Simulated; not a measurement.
# AlN (wurtzite): single point and relaxing cell and atoms

Aim: for AlN (wurtzite), 3 runs in a chain (single point and relaxing cell and atoms).

Program: the unnamed code. Level of theory: DFT HSE06, scalar-relativistic, plane waves, PAW. These are calculated values, not measurements.

**Experimental background.**

From a printed reference work, monograph, for a bulk crystal of AlN: lattice constant a 3.11197 ± 0.00002 Å.

“Self-assembly of well-separated AlN nanowires directly on sputtered metallic TiN films”, 2019, arxiv:1910.07391 quotes, for a bulk crystal of AlN: lattice constant c 4.9808 Å; band gap 6.034 eV (an exciton energy, a little under the gap) at 10 K.

The results are compared with them further down.

**1. Starting point**

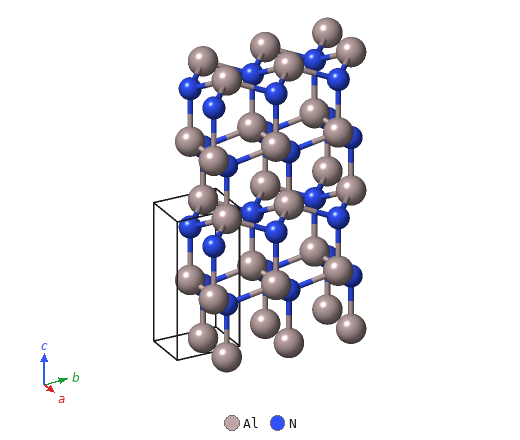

The starting structure, seen slightly off an axis (aluminium light grey, nitrogen blue). 2×3×2 cells are drawn. Atoms on the faces are drawn again on the opposite ones.

Structure file:

```cif
data_structure
_symmetry_space_group_name_H-M 'P 1'
_symmetry_Int_Tables_number 1
_cell_length_a 3.1120
_cell_length_b 3.1120
_cell_length_c 4.9800
_cell_angle_alpha 90.000
_cell_angle_beta 90.000
_cell_angle_gamma 120.000
_cell_volume 41.77
loop_
_atom_site_label
_atom_site_type_symbol
_atom_site_fract_x
_atom_site_fract_y
_atom_site_fract_z
_atom_site_occupancy
Al1 Al 0.33333 0.66667 0.00000 1
Al2 Al 0.66667 0.33333 0.50000 1
N1 N 0.33333 0.66667 0.38200 1
N2 N 0.66667 0.33333 0.88200 1
```

**2. Single point: AlN (wurtzite), no spin**

File input.yaml:

```yaml
crystal:
  lattice:
    - [3.112, 0.0, 0.0]
    - [-1.556, 2.6950710566, 0.0]
    - [0.0, 0.0, 4.98]
  atoms:
    - { symbol: Al, position: [0.3333333333, 0.6666666667, 0.0] }
    - { symbol: Al, position: [0.6666666667, 0.3333333333, 0.5] }
    - { symbol: "N", position: [0.3333333333, 0.6666666667, 0.382] }
    - { symbol: "N", position: [0.6666666667, 0.3333333333, 0.882] }
scf:
  occupations: { method: fixed }
output:
  forces: false
  stress: false
  eigenvalues: true
  eigenstates:
    kpoints:
      - [0, 0, 0]
      - [0.00857868, 0, 0]
      - [0.0049529, 0.0049529, 0]
      - [0, 0, 0.01585183]
      - [0.01715736, 0, 0]
      - [0.0099058, 0.0099058, 0]
      - [0, 0, 0.03170366]
      - [0.02573603, 0, 0]
      - [0.01485871, 0.01485871, 0]
      - [0, 0, 0.0475555]
      - [0.03431471, 0, 0]
      - [0.01981161, 0.01981161, 0]
      - [0, 0, 0.06340733]
      - [0.04289339, 0, 0]
      - [0.02476451, 0.02476451, 0]
      - [0, 0, 0.07925916]
    e_range: [-3, 7]
hamiltonian:
  xc: hse06
kpoints:
  mp_grid: { grid: [6, 6, 4] }
```

On the command line:

```console
$ dft run input.yaml --threads 4 --pin off --max-ram 16384MiB --backend cpu --events-out ev --progress --plain --runs-dir out
```

Log (excerpt; [...] marks lines left out):

```text
Warning: RAYON_NUM_THREADS=4 ignored (pool sized by the plan → 4); use --threads N
[...]
Pseudopotentials: kind: paw
Pseudopotential: Al, paw, valence charge 3, recommended cutoff 420 eV (normal), Al.paw
Pseudopotential: N, paw, valence charge 5, recommended cutoff 420 eV (normal), N.paw
Functional definition: HSE06
[...]
davidson cushion auto → on  (no smearing: the cushion is to keep the highest requested band from converging to the state above it; pin scf.eigensolver.cushion to override)
Crystal: 4 atoms, lattice volume = 41.768 Å³
Basis set: ecut = 420 eV, 809 PW (Γ)
Bands: 12, of which v1, the nominal top of the filled ones, is band 8 counted from 1 (7 counted from 0)
Symmetry: 12 space group operations
Space group: P63mc (ITA 186), of the structure as read, at distance tolerance 3.5e-5 Å
k-points: 21 of 144 (time reversal used)
[...]
SCF iter   1: F=—  HF=-1848.486409 eV  |F-HF|=—  |Δ(HF+E_count)|=         —  Δρ=8.02e-4  dr2=1.07e-4  ethr=1.77e-3  ⟨swp⟩=2.0  Hψ=1993  notcnv=0
[...]
SCF 1 stopped early in 2 iterations: F = -1848.486726 eV  dr2 = 2.88e-5
[...]
Frozen-core exchange: fock
[...]
SCF 2 stopped early in 6 iterations: F = -1849.422892 eV  dr2 = 3.06e-6
hybrid outer 1: dexx = +5.641e-3 eV, tail = 1.26e-5 eV
[...]
Frozen-core exchange: fock
[...]
SCF iter   2: F=-1849.422881 eV  HF=-1849.422881 eV  |F-HF|=1.04e-8  |Δ(HF+E_count)|=   1.09e-7  Δρ=7.08e-6  dr2=2.87e-8  ethr=4.36e-10  ⟨swp⟩=4.8  Hψ=1062  notcnv=0
[...]
hybrid outer 2: dexx = +1.562e-7 eV, tail = 6.36e-8 eV, Δε = 2.18e-3 eV (about 2.07e-4 eV left of the loop's levels)
NSCF: frozen V_eff on 16 k-points
hybrid SCF converged: 2 outer / 8 inner (+2 warm-up), last move |dexx| = 1.56e-7 eV, tail = 6.36e-8 eV
Stability not checked: this state was not tested for a lower state beside it, because the functional holds exact exchange (a hybrid, or Hartree-Fock), whose exchange loop this test does not read (fock_operator; see scf.lower_state_search)
Free energy (F): -1849.422881 eV
Frozen-core exchange: fock
[...]
E sigma→0 (E₀):  -1849.422881 eV
Fermi energy:    6.245992 eV
[...]
--- Band table (eV; the first three rows and the last of 21) ---
  k-point 0: bands = ["-10.4223", "-8.1499", "-0.2299", "5.2832", "5.2832", "5.9991", "5.9991", "6.2460", "11.7995", "14.3785", "18.6987", "19.0052"]
[...]
```

Wall time 21 s (4 threads of Intel Xeon Platinum 8375C at 2.90GHz (Ice Lake), shared host); peak memory 0.93 GiB.

**3. Relaxing cell and atoms**

File input.yaml:

```yaml
crystal:
  lattice:
    - [3.112, 0.0, 0.0]
    - [-1.556, 2.6950710566, 0.0]
    - [0.0, 0.0, 4.98]
  atoms:
    - { symbol: Al, position: [0.3333333333, 0.6666666667, 0.0] }
    - { symbol: Al, position: [0.6666666667, 0.3333333333, 0.5] }
    - { symbol: "N", position: [0.3333333333, 0.6666666667, 0.382] }
    - { symbol: "N", position: [0.6666666667, 0.3333333333, 0.882] }
scf:
  occupations: { method: fixed }
output:
  forces: true
  stress: true
  eigenvalues: true
hamiltonian:
  xc: hse06
kpoints:
  mp_grid: { grid: [6, 6, 4] }
relax:
  f_tol: 0.002
  max_steps: 40
  cell: { stress_tol: 0.02 }
```

On the command line:

```console
$ dft run input.yaml --threads 4 --pin off --max-ram 16384MiB --backend cpu --events-out ev --progress --plain --runs-dir out
```

Log:

```text
Warning: RAYON_NUM_THREADS=4 ignored (pool sized by the plan → 4); use --threads N
Engine: dft, x86_64-unknown-linux-gnu
Pseudopotentials: kind: paw
Pseudopotential: Al, paw, valence charge 3, recommended cutoff 420 eV (normal), Al.paw
Pseudopotential: N, paw, valence charge 5, recommended cutoff 420 eV (normal), N.paw
Functional definition: HSE06
  parameter a = 0.25
  parameter omega = 0.11/bohr
  exchange = pbe_x - a*pbe_x_sr(omega) + a*exact_x_sr(omega)
  correlation = pbe_c
davidson cushion auto → on  (no smearing: the cushion is to keep the highest requested band from converging to the state above it; pin scf.eigensolver.cushion to override)
Crystal: 4 atoms, lattice volume = 41.768 Å³
Basis set: ecut = 420 eV, 809 PW (Γ), exchange–correlation on 48×48×72 points (8 copies of the dense FFT grid, shifted against one another)
Bands: 12, of which v1, the nominal top of the filled ones, is band 8 counted from 1 (7 counted from 0)
Symmetry: 12 space group operations
Space group: P63mc (ITA 186), of the structure as read, at distance tolerance 3.5e-5 Å
k-points: 21 of 144 (time reversal used)
Non-local potential: Al, projectors of the file, l = 0: 2, l = 1: 2, l = 2: 1
Non-local potential: N, projectors of the file, l = 0: 2, l = 1: 2, l = 2: 1
PAW form: soft (Blöchl's): semilocal exchange-correlation on the pseudo side does not see the compensation charge
PAW frozen core: Al, regenerated for the run's functional, and the local potential with it (the file was generated under x = pbe(κ = 0.804, μ = 0.2195149727645171), c = pbe(β = 0.06672455060314922))
PAW frozen core: N, regenerated for the run's functional, and the local potential with it (the file was generated under x = pbe(κ = 0.804, μ = 0.2195149727645171), c = pbe(β = 0.06672455060314922))
PAW one-centre angular grid: Al, 110 points (default); XC on 64 Gauss nodes
PAW one-centre angular grid: N, 110 points (default); XC on 64 Gauss nodes
Initial density: superposition of atomic densities (neutral atoms: chi_scale 0, normalization atom), corrected by the library's trained network
Initial wavefunctions: pseudopotential atomic-orbital guess
Functional: x = pbe(κ = 0.804, μ = 0.2195149727645171), c = pbe(β = 0.06672455060314922), warm-up for x = pbe(κ = 0.804, μ = 0.2195149727645171) + 0.25 (exact − pbe) at short range (hse, ω = 0.20786987370883472 Å⁻¹), c = pbe(β = 0.06672455060314922); HSE06 as pw.x's `hse` composes it (authors' and Libxc's form: `xc: wpbeh`)
SCF iter   1: F=—  HF=-1848.485949 eV  |F-HF|=—  |Δ(HF+E_count)|=         —  Δρ=8.60e-4  dr2=1.45e-4  ethr=1.77e-3  ⟨swp⟩=7.6  Hψ=1405  notcnv=0
preconditioner: auto → none  [insulator: Δε(μ)=4.188 eV  Ē_g=13.135 eV  n_scr=2 (ndim 8)  ℏωp=23.0 eV  f_vac=0.000]
SCF iter   2: F=—  HF=-1848.486670 eV  |F-HF|=—  |Δ(HF+E_count)|=   7.21e-4  Δρ=4.46e-4  dr2=3.99e-5  ethr=9.05e-7  ⟨swp⟩=5.9  Hψ=1159  notcnv=0  defer=10
SCF iter   3: F=—  HF=-1848.486730 eV  |F-HF|=—  |Δ(HF+E_count)|=   6.01e-5  Δρ=2.10e-4  dr2=8.18e-6  ethr=2.49e-7  ⟨swp⟩=3.4  Hψ=788  notcnv=0  defer=2
iter 4 solved again at ethr=2.73e-9 eV; its pass at ethr=5.11e-8 eV (dr2=4.37e-7 eV) is discarded
SCF iter   4: F=—  HF=-1848.486742 eV  |F-HF|=—  |Δ(HF+E_count)|=   1.22e-5  Δρ=5.75e-5  dr2=4.08e-7  ethr=2.73e-9  ⟨swp⟩=3.0  Hψ=1357  notcnv=0  defer=2
SCF iter   5: F=—  HF=-1848.486744 eV  |F-HF|=—  |Δ(HF+E_count)|=   1.68e-6  Δρ=4.35e-6  dr2=3.55e-9  ethr=2.55e-9  ⟨swp⟩=3.7  Hψ=850  notcnv=0
SCF iter   6: F=—  HF=-1848.486744 eV  |F-HF|=—  |Δ(HF+E_count)|=   8.09e-9  Δρ=4.80e-7  dr2=5.84e-11  ethr=2.22e-11  ⟨swp⟩=4.1  Hψ=870  notcnv=0
SCF iter   7: F=-1848.486744 eV  HF=-1848.486744 eV  |F-HF|=2.05e-12  |Δ(HF+E_count)|=  3.52e-11  Δρ=7.12e-8  dr2=1.10e-12  ethr=1.00e-12  ⟨swp⟩=3.2  Hψ=692  notcnv=0
SCF 1 converged in 7 iterations: F = -1848.486744 eV  dr2 = 1.10e-12
Initial density: handed on by an earlier stage of this run
Initial wavefunctions: those handed on with the density
Functional: x = pbe(κ = 0.804, μ = 0.2195149727645171) + 0.25 (exact − pbe) at short range (hse, ω = 0.20786987370883472 Å⁻¹), c = pbe(β = 0.06672455060314922); HSE06 as pw.x's `hse` composes it (authors' and Libxc's form: `xc: wpbeh`)
Exchange kernel: α = 0.2500, screened, ω = 0.2079 Å⁻¹, Wigner–Seitz truncation, v(0) = 1043.3433 eV·Å³, q-mesh 6×6×4, nearest image of the exchange supercell L = 18.67 Å, pair-density grid 15×15×24, without the augmentation charges, whose exchange is taken in its separable form by FFT convolution over the k-point mesh (sized by the pseudopotential files, 20×20×36 at the most), smooth part of the exact exchange by density-matrix convolution
Frozen-core exchange: fock
iter 1 solved again at ethr=3.94e-5 eV; its pass at ethr=1.00e-1 eV (dr2=6.31e-3 eV) is discarded
SCF iter   1: F=—  HF=-1849.421044 eV  |F-HF|=—  |Δ(HF+E_count)|=         —  Δρ=6.25e-3  dr2=7.74e-3  ethr=3.94e-5  ⟨swp⟩=5.4  Hψ=1595  notcnv=0
preconditioner: auto → none  [insulator: Δε(μ)=5.505 eV  Ē_g=15.130 eV  n_scr=2 (ndim 8)  ℏωp=23.0 eV  f_vac=0.000]
SCF iter   2: F=—  HF=-1849.418256 eV  |F-HF|=—  |Δ(HF+E_count)|=   2.79e-3  Δρ=2.85e-3  dr2=2.19e-3  ethr=3.94e-5  ⟨swp⟩=2.0  Hψ=588  notcnv=0
SCF iter   3: F=—  HF=-1849.417577 eV  |F-HF|=—  |Δ(HF+E_count)|=   6.79e-4  Δρ=6.62e-5  dr2=4.79e-4  ethr=9.30e-6  ⟨swp⟩=2.0  Hψ=589  notcnv=0
SCF iter   4: F=—  HF=-1849.422661 eV  |F-HF|=—  |Δ(HF+E_count)|=   5.08e-3  Δρ=4.99e-4  dr2=8.17e-5  ethr=4.93e-9  ⟨swp⟩=7.0  Hψ=1467  notcnv=0  defer=14
SCF iter   5: F=—  HF=-1849.422647 eV  |F-HF|=—  |Δ(HF+E_count)|=   1.40e-5  Δρ=2.33e-4  dr2=2.42e-5  ethr=4.93e-9  ⟨swp⟩=4.3  Hψ=1101  notcnv=0
SCF iter   6: F=—  HF=-1849.422640 eV  |F-HF|=—  |Δ(HF+E_count)|=   6.52e-6  Δρ=1.48e-5  dr2=5.86e-6  ethr=4.93e-9  ⟨swp⟩=4.0  Hψ=1047  notcnv=0
SCF iter   7: F=-1849.422694 eV  HF=-1849.422694 eV  |F-HF|=6.84e-8  |Δ(HF+E_count)|=   5.35e-5  Δρ=5.72e-5  dr2=1.54e-6  ethr=3.89e-10  ⟨swp⟩=6.4  Hψ=1290  notcnv=0  defer=15
SCF 2 stopped early in 7 iterations: F = -1849.422694 eV  dr2 = 1.54e-6
  Residual-converged pass: ⟨swp⟩=2.8  Hψ=551  notcnv=0  max |occ|·‖R‖ = 6.7e-6 eV (tolerance 6.7e-6 eV)  dr2=1.54e-6  dr2_onsite=4.67e-8  max |Δocc| = 0.0e0
hybrid outer 1: dexx = +5.640e-3 eV, tail = 9.46e-6 eV
Exchange kernel: α = 0.2500, screened, ω = 0.2079 Å⁻¹, Wigner–Seitz truncation, v(0) = 1043.3433 eV·Å³, q-mesh 6×6×4, nearest image of the exchange supercell L = 18.67 Å, pair-density grid 15×15×24, without the augmentation charges, whose exchange is taken in its separable form by FFT convolution over the k-point mesh (sized by the pseudopotential files, 20×20×36 at the most), smooth part of the exact exchange by density-matrix convolution
Frozen-core exchange: fock
SCF iter   1: F=—  HF=-1849.422682 eV  |F-HF|=—  |Δ(HF+E_count)|=         —  Δρ=2.14e-5  dr2=6.14e-8  ethr=2.96e-7  ⟨swp⟩=2.5  Hψ=607  notcnv=0
preconditioner: auto → none  [insulator: Δε(μ)=5.554 eV  Ē_g=15.141 eV  n_scr=2 (ndim 8)  ℏωp=23.0 eV  f_vac=0.000]
SCF iter   2: F=—  HF=-1849.422682 eV  |F-HF|=—  |Δ(HF+E_count)|=   1.84e-7  Δρ=7.07e-6  dr2=1.52e-8  ethr=3.12e-10  ⟨swp⟩=5.1  Hψ=1102  notcnv=0  defer=6
SCF iter   3: F=—  HF=-1849.422682 eV  |F-HF|=—  |Δ(HF+E_count)|=   1.91e-9  Δρ=2.71e-6  dr2=1.12e-9  ethr=8.36e-11  ⟨swp⟩=3.0  Hψ=632  notcnv=0
SCF iter   4: F=—  HF=-1849.422682 eV  |F-HF|=—  |Δ(HF+E_count)|=   6.90e-9  Δρ=5.80e-7  dr2=7.65e-11  ethr=4.46e-12  ⟨swp⟩=5.0  Hψ=962  notcnv=0  defer=6
SCF iter   5: F=-1849.422682 eV  HF=-1849.422682 eV  |F-HF|=2.43e-11  |Δ(HF+E_count)|=  1.09e-11  Δρ=3.08e-8  dr2=6.76e-12  ethr=1.00e-12  ⟨swp⟩=2.1  Hψ=592  notcnv=0
SCF 3 stopped early in 5 iterations: F = -1849.422682 eV  dr2 = 6.76e-12
  Residual-converged pass: ⟨swp⟩=4.0  Hψ=819  notcnv=0  max |occ|·‖R‖ = 9.9e-9 eV (tolerance 1.0e-8 eV)  dr2=6.80e-12  dr2_onsite=8.50e-14  max |Δocc| = 0.0e0
hybrid outer 2: dexx = +1.174e-7 eV, tail = 1.64e-9 eV, Δε = 1.71e-3 eV (about 2.79e-5 eV left of the loop's levels), ΔF = 3.54e-4 eV/Å (tail 8.30e-5)
Exchange kernel: α = 0.2500, screened, ω = 0.2079 Å⁻¹, Wigner–Seitz truncation, v(0) = 1043.3433 eV·Å³, q-mesh 6×6×4, nearest image of the exchange supercell L = 18.67 Å, pair-density grid 15×15×24, without the augmentation charges, whose exchange is taken in its separable form by FFT convolution over the k-point mesh (sized by the pseudopotential files, 20×20×36 at the most), smooth part of the exact exchange by density-matrix convolution
Frozen-core exchange: fock
SCF iter   1: F=—  HF=-1849.422682 eV  |F-HF|=—  |Δ(HF+E_count)|=         —  Δρ=1.43e-6  dr2=5.25e-10  ethr=5.12e-11  ⟨swp⟩=3.4  Hψ=684  notcnv=0
SCF iter   2: F=-1849.422682 eV  HF=-1849.422682 eV  |F-HF|=1.14e-12  |Δ(HF+E_count)|=  1.69e-10  Δρ=1.17e-7  dr2=4.84e-12  ethr=3.23e-12  ⟨swp⟩=3.3  Hψ=756  notcnv=0
SCF 4 converged in 2 iterations: F = -1849.422682 eV  dr2 = 4.84e-12
  Residual-converged pass: ⟨swp⟩=4.0  Hψ=822  notcnv=0  max |occ|·‖R‖ = 9.0e-9 eV (tolerance 1.0e-8 eV)  dr2=4.54e-12  dr2_onsite=2.41e-13  max |Δocc| = 0.0e0
hybrid outer 3: dexx = +3.141e-11 eV, tail = 1.07e-11 eV, Δε = 2.64e-6 eV (about 2.43e-7 eV left of the loop's levels), ΔF = 3.04e-6 eV/Å (tail 2.18e-6)
relax step   1: F+E_penalty+E_count = -1849.42268240 eV  Δ(F+E_penalty+E_count) = +0.000e0 eV  max|allowed force component| = 1.114e-3 eV/Å  Δτ_max = 0.0000 Å  P = -1.438 GPa  Ω = 41.768 Å³  (21 SCF iters, accepted)
[... 32 lines left out ...]
relax step   2: F+E_penalty+E_count = -1849.42402260 eV  Δ(F+E_penalty+E_count) = -1.340e-3 eV  max|allowed force component| = 2.431e-4 eV/Å  Δτ_max = 0.0000 Å  P = -0.679 GPa  Ω = 41.619 Å³  energy of the carried Pulay correction = +3.601e-4 eV  (12 SCF iters, accepted)
[... 32 lines left out ...]
relax step   3: F+E_penalty+E_count = -1849.42462239 eV  Δ(F+E_penalty+E_count) = -5.998e-4 eV  max|allowed force component| = 9.302e-4 eV/Å  Δτ_max = 0.0001 Å  P = +0.006 GPa  Ω = 41.487 Å³  energy of the carried Pulay correction = +6.819e-4 eV  (12 SCF iters, accepted)
[... 23 lines left out ...]
relax step   4: F+E_penalty+E_count = -1849.42406833 eV  Δ(F+E_penalty+E_count) = +5.541e-4 eV  max|allowed force component| = 1.023e-3 eV/Å  Δτ_max = 0.0000 Å  P = -0.024 GPa  Ω = 41.487 Å³  stress off target by 2.52e-2 GPa  SCF on the basis re-selected at this cell (its energy is not comparable with the rows above)  (9 SCF iters)
[... 23 lines left out ...]
relax step   5: F+E_penalty+E_count = -1849.42406860 eV  Δ(F+E_penalty+E_count) = -2.675e-7 eV  max|allowed force component| = 2.078e-3 eV/Å  Δτ_max = 0.0001 Å  P = -0.024 GPa  Ω = 41.487 Å³  energy of the carried Pulay correction = +4.832e-7 eV  (9 SCF iters, rejected (line search))
[... 23 lines left out ...]
relax step   6: F+E_penalty+E_count = -1849.42407266 eV  Δ(F+E_penalty+E_count) = -4.336e-6 eV  max|allowed force component| = 5.194e-4 eV/Å  Δτ_max = 0.0000 Å  P = -0.015 GPa  Ω = 41.486 Å³  energy of the carried Pulay correction = +4.064e-6 eV  (9 SCF iters, accepted)
[... 21 lines left out ...]
relax step   7: F+E_penalty+E_count = -1849.42403222 eV  Δ(F+E_penalty+E_count) = +4.044e-5 eV  max|allowed force component| = 5.253e-4 eV/Å  Δτ_max = 0.0000 Å  P = -0.016 GPa  Ω = 41.486 Å³  stress off target by 1.78e-2 GPa  SCF on the basis re-selected at this cell (its energy is not comparable with the rows above)  (7 SCF iters)
basis re-selected at this cell: Δ(F+E_penalty+E_count) = +4.044e-5 eV, ΔP = -0.001 GPa vs the last step (what re-selecting the basis moved, of the pressure what is left beyond the Pulay correction that the steps carried, after the strain that the cell walked since its last selection, with what the two solves' SCF thresholds leave and, on support functions, any second-order correction that the steps lacked; it is no measure of the basis error at this ecutwfc). This SCF's stress stands 1.78e-2 GPa from its target on what of the cell is left free (relax.cell.stress_tol is 2.00e-2 GPa) and its largest allowed force component is 5.25e-4 eV/Å (relax.f_tol is 2.00e-3 eV/Å): within both
hybrid SCF converged: 2 outer / 7 inner (+0 warm-up), last move |dexx| = 8.53e-14 eV, tail = 9.09e-14 eV
Stability not checked: this state was not tested for a lower state beside it, because the functional holds exact exchange (a hybrid, or Hartree-Fock), whose exchange loop this test does not read (fock_operator; see scf.lower_state_search)
Free energy (F): -1849.424032 eV
Frozen-core exchange: fock
Harris-Foulkes:  -1849.424032 eV  (|F-HF|=9.09e-13)
Internal energy: -1849.424032 eV  (E = F + TS)
E sigma→0 (E₀):  -1849.424032 eV
Fermi energy:    6.316374 eV
--- Per-component energies (eV) ---
  E_band       = 8.767056
  E_kinetic    = 320.642920
  E_local      = -446.075409  (includes V_loc(G=0)·N_el)
  E_nonlocal   = 108.555897
  E_hartree    = 155.874172
  E_xc         = -165.375150
  E_vxc        = -174.102581  (∫ρ·V_xc dr)
  E_exx        = -35.924462  (= α·E_x^exact, valence–valence)
  E_paw        = -1193.815032  (= ΣΔE_a)
  E_vpaw       = -40.153384  (= ΣTr[D̂ρ^β])
  E_aug_tail   = 0.000192  (compensation charges beyond the density's cutoff)
  E_ewald      = -593.173171
  E_core_change = -0.133989  (= ΣΔE_core)
  E_smearing   = -0.000000  (= −TS)
  E_closure    = -0.000000  (closes the sum)
  Σ components = -1849.424032   (vs F -1849.424032, Δ=-2.27e-13)
--- Forces (eV/Å), atoms counted from 1 ---
  atom   1  Al     0.00000000    -0.00000000    -0.00053839
  atom   2  Al     0.00000000     0.00000000    -0.00053839
  atom   3  N      0.00000000     0.00000000     0.00051223
  atom   4  N      0.00000000    -0.00000000     0.00051223
  max |Σ_I F_I| component: 5.23e-5 eV/Å
--- Stress (GPa, compression-positive) ---
       -0.015077       0.000000      -0.000000
        0.000000      -0.015077      -0.000000
       -0.000000      -0.000000      -0.017833
  P = ⅓ Tr σ = -0.0160 GPa (-0.160 kbar)
--- Band table (eV; the first three rows and the last of 21) ---
  k-point 0: bands = ["-10.3948", "-8.0999", "-0.1922", "5.3486", "5.3486", "6.0662", "6.0662", "6.3164", "11.9343", "14.5112", "18.8290", "19.1269"]
  k-point 1: bands = ["-10.1402", "-8.5592", "0.6781", "5.0487", "5.4481", "5.4481", "5.9554", "5.9554", "12.9274", "14.6431", "18.4288", "19.0854"]
  k-point 2: bands = ["-9.4419", "-9.4419", "2.7254", "2.7254", "5.6960", "5.6960", "5.6960", "5.6960", "14.3230", "14.3230", "18.3874", "18.3874"]
  k-point 20: bands = ["-7.6791", "-7.6791", "1.0711", "1.0711", "2.1268", "2.1268", "5.4436", "5.4436", "15.2254", "15.2254", "15.6717", "15.6717"]
--- Relaxed structure (5 steps of the walk, 4 accepted, 2 SCFs on fresh bases) ---
  F+E_penalty+E_count = -1849.42403222 eV   max|allowed force component| = 5.253e-4 eV/Å   (the final SCF, on the basis selected at the relaxed cell)
  cell:  # Å, volume = 41.4856 Å³
    - [3.105090284990018, 0.0, -3.598811665311818e-36]
    - [-1.552545142495009, 2.6890870678456174, 1.0153260025172196e-34]
    - [-5.759023808861489e-36, 1.8428876188356764e-34, 4.968424639804746]
  atoms:
    - { symbol: Al, position: [0.3333333333333333, 0.6666666666666666, -2.0433595929027895e-5] }
    - { symbol: Al, position: [0.6666666666666666, 0.3333333333333333, 0.49997956640407115] }
    - { symbol: N, position: [0.3333333333333333, 0.6666666666666666, 0.38202043359592913] }
    - { symbol: N, position: [0.6666666666666666, 0.3333333333333333, 0.8820204335959291] }
```

Wall time 38 s (4 threads of Intel Xeon Platinum 8375C at 2.90GHz (Ice Lake), shared host); peak memory 0.95 GiB.

Step by step:

| step | E - E(step 1) (eV/cell) | largest force component (eV/Å) | pressure (GPa) | volume (Å³) |
| --- | --- | --- | --- | --- |
| 1 | 0.0000 | 0.0011 | -1.44 | 41.77 |
| 2 | -0.0013 | 0.0002 | -0.68 | 41.62 |
| 3 | -0.0019 | 0.0009 | 0.01 | 41.49 |
| 4 | -0.0014 | 0.0010 | -0.02 | 41.49 |
| 5 | -0.0014 | 0.0021 | -0.02 | 41.49 |
| 6 | -0.0014 | 0.0005 | -0.02 | 41.49 |
| 7 | -0.0014 | 0.0005 | -0.02 | 41.49 |

Step 1 is the start. Steps 4, 7 each repeat the geometry before them on a plane-wave basis chosen anew, so the energy can jump there without any move. Step 5 was tried and not accepted.

|  | before | after | change |
| --- | --- | --- | --- |
| a (Å) | 3.112 | 3.105 | -0.2 % |
| b (Å) | 3.112 | 3.105 | -0.2 % |
| c (Å) | 4.980 | 4.968 | -0.2 % |
| volume (Å³/atom) | 10.44 | 10.37 | -0.7 % |
| shortest distance (Å) | 1.890 | 1.886 | -0.2 % |
| space group (0.01 Å) | P6_3mc | P6_3mc | same |

The run keeps the 12 symmetry operations of the start, so it could not have lowered the symmetry.

[end of part 1 of 2]
